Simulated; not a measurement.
# U-r2SCAN/cc-pVTZ run of NO2 (nitrogen dioxide)

What is the vertical doublet–quartet gap of NO2 (nitrogen dioxide) at U-r2SCAN/cc-pVTZ? 

The calculation is run with an electronic-structure code.

34 further runs of the same task are left out: 34 set aside as unsound or not needed.

**Experimental background.**

Nitrogen dioxide is a bent molecule. In the gas phase, a compiled structure gives an N–O bond length of 1.188 ± 0.005 Å and an O–N–O angle of 134.10 ± 0.25° [4].

Its compiled enthalpy of formation from the elements, for the ideal gas at 0 K, is 8.59 ± 0.2 kcal/mol [1]. At 298 K, reference works give 34.23 ± 0.5 kJ/mol [2] and 7.93 kcal/mol [3]. The second of these is about 33 kJ/mol, so the two differ by roughly 1 kJ/mol, more than the uncertainty attached to the first. The molar heat capacity of the gas at constant volume is listed as 6.9 cal/(mol K) at room temperature [8].

The first adiabatic ionisation energy is 9.586 ± 0.002 eV [6] and the electron affinity 2.273 eV [7], both compiled values. The gas-phase proton affinity is tabulated as 591.0 kJ/mol [5]. For the oxygen 1s level, a compilation of gas-phase photoelectron data gives a binding energy of 541.3 eV [11].

The permanent electric dipole moment is listed as 0.316 × 10⁻¹⁸ esu cm, and the mean polarisability volume as 30.2 × 10⁻²⁵ cm³ [9].

In the near infrared, the ν₁+3ν₃ combination band of the main isotopologue, ¹⁶O¹⁴N¹⁶O, is centred at 5984.7 cm⁻¹, a value quoted from earlier work [10]. The same band of ¹⁸O¹⁴N¹⁸O was first observed at 5854 cm⁻¹, with a Fourier-transform spectrometer coupled to an optical cavity that lengthens the absorption path [10]. That measurement was made at room temperature on a gas mixture at a total pressure of 8.2 mbar, prepared by oxygen exchange between NO₂ and H₂¹⁸O [10]. Replacing both oxygen atoms thus lowers the band centre by about 131 cm⁻¹. Because of anharmonicity, both centres lie below the corresponding sums of harmonic wavenumbers.

Sources

[1] a printed reference work, on enthalpies of formation of small gas molecules
[2] a printed reference work, on thermodynamic properties of minerals and nitrogen compounds
[3] a printed reference work, on thermochemical properties of nickel, niobium and nitrogen compounds
[4] a printed reference work, on bond lengths and angles of inorganic molecules
[5] a printed reference work, on gas-phase proton affinities and ionisation energies
[6] a printed reference work, on ionisation energies of gas-phase atoms and small molecules
[7] a printed reference work, on electron affinities and ionization of atoms and molecules
[8] a printed reference work, on kinetic theory and specific heats of gases
[9] a printed reference work, on physical properties of adsorbate gases and vapors
[10] "Experimental observation of the ν1+3ν3 combination bands of 16O14N18O and 18O14N18O in the near infrared spectral region" (2024, doi:10.1016/j.heliyon.2024.e24853)
[11] a printed reference work, on core-level binding energies from photoelectron spectroscopy

This is context; the session makes no direct comparison.

**1. The system as given**

The species is NO2 (3 atoms), meant as a doublet with charge 0. As SMILES, `[O]N=O`. Geometry: relaxed at PBE0-D4/def2-TZVP.

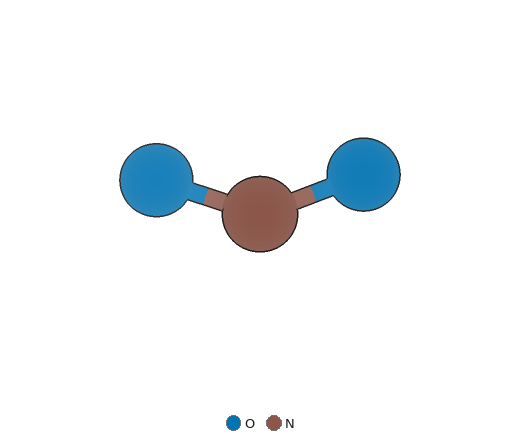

The structure, seen from a chosen angle (oxygen blue, nitrogen brown).

**2. The energy at U-r2SCAN/cc-pVTZ**

molecule.yaml reads:

```yaml
crystal:
  periodic: [false, false, false]
  atoms:
    - {symbol: O, position_ang: [0.209760, -1.082190, 0.000620]}
    - {symbol: "N", position_ang: [-0.265470, -0.009110, -0.145890]}
    - {symbol: O, position_ang: [0.055690, 1.091300, 0.145270]}
basis:
  gaussian: {orbitals: cc-pVTZ}
magnetization: {spin_polarized: true, initial_magnetization: 1}
hamiltonian: {xc: {name: r2SCAN}}
accuracy: high
output: {orbitals: {seedname: orbitals}}
```

The run is started by

```sh
$ dft run molecule.yaml --threads 1 --pin off --max-ram 3480MiB --events-out events.jsonl --progress --plain --runs-dir runs
```

The program printed:

```text
Warning: RAYON_NUM_THREADS=1 ignored (pool sized by the plan → 1); use --threads N
Functional definition: r2SCAN
  name "r2SCAN"
  parameter k0 = 0.174
  parameter k1 = 0.065
  parameter a1 = 4.9479
  exchange = r2scan_x(k0 = k0, k1 = k1, a1 = a1)
  correlation = r2scan_c
1456 factors; integrals over basis functions are off by at most 2.5e-9 eV
mean field evaluation 1: about -5578.1452 eV, gradient 2.7e1 eV
mean field evaluation 2: about -5573.5460 eV, gradient 4.7e1 eV
mean field evaluation 4: about -5580.1845 eV, gradient 9.4e-1 eV
mean field evaluation 8: about -5580.1869 eV, gradient 1.1e-2 eV
mean field evaluation 16: about -5580.1869 eV, gradient 9.1e-6 eV
mean field -5580.18685247 eV, -205.0680844417 hartree, gradient 1.2e-8 eV, S^2 0.753820; 0 other end points of the search recorded, 0 dependent functions left out
reference -5580.18685295 eV, -205.0680844594 hartree; 12, 11 occupied and 78, 79 virtual orbitals, 1456 factors
Total energy: -5580.18685295 eV, -205.0680844594 hartree
```

Wall time 6.6 s (1 thread of Arm Neoverse V2, shared host); peak memory 0.26 GiB.

**3. The quartet, same level**

run.yaml reads:

```yaml
crystal:
  periodic: [false, false, false]
  atoms:
    - {symbol: O, position_ang: [0.209760, -1.082190, 0.000620]}
    - {symbol: "N", position_ang: [-0.265470, -0.009110, -0.145890]}
    - {symbol: O, position_ang: [0.055690, 1.091300, 0.145270]}
basis:
  gaussian: {orbitals: cc-pVTZ}
magnetization: {spin_polarized: true, initial_magnetization: 3}
hamiltonian: {xc: r2scan}
accuracy: high
output: {orbitals: {seedname: orbitals}}
```

The run is started by

```sh
$ dft run run.yaml --threads 1 --pin off --max-ram 3480MiB --events-out events.jsonl --progress --plain --runs-dir runs
```

The program printed, shortened:

```text
Warning: RAYON_NUM_THREADS=1 ignored (pool sized by the plan → 1); use --threads N
[... 7 set-up lines as earlier in the session ...]
1456 factors; integrals over basis functions are off by at most 2.5e-9 eV
mean field evaluation 1: about -5574.5026 eV, gradient 1.9e1 eV
mean field evaluation 2: about -5575.0814 eV, gradient 1.4e1 eV
mean field evaluation 4: about -5575.6472 eV, gradient 1.1e0 eV
mean field evaluation 8: about -5575.6506 eV, gradient 3.1e-2 eV
mean field evaluation 16: about -5575.6506 eV, gradient 1.0e-5 eV
mean field evaluation 32: about -5575.4952 eV, gradient 3.1e-1 eV
mean field -5575.65060134 eV, -204.9013802875 hartree, gradient 4.9e-8 eV, S^2 3.762114; 4 other end points of the search recorded, 0 dependent functions left out
reference -5575.65060184 eV, -204.9013803059 hartree; 13, 10 occupied and 77, 80 virtual orbitals, 1456 factors
Total energy: -5575.65060184 eV, -204.9013803059 hartree
```

It took 17 s on 1 thread of Arm Neoverse V2, shared host; peak memory 0.27 GiB.

**4. What came out**

Level: U-r2SCAN/cc-pVTZ.

```
                                        quantity          value
                           doublet: total energy  -205.06808 Eh
     doublet: HOMO energy (highest over α and β)       -6.66 eV
      doublet: LUMO energy (lowest over α and β)       -4.37 eV
                                   doublet: ⟨S²⟩          0.754
                           quartet: total energy  -204.90138 Eh
     quartet: HOMO energy (highest over α and β)       -3.73 eV
                                   quartet: ⟨S²⟩          3.762
vertical energy of the quartet above the doublet       4.536 eV
```

In words: At this shape the quartet lies 4.54 eV (438 kJ/mol) above the doublet.
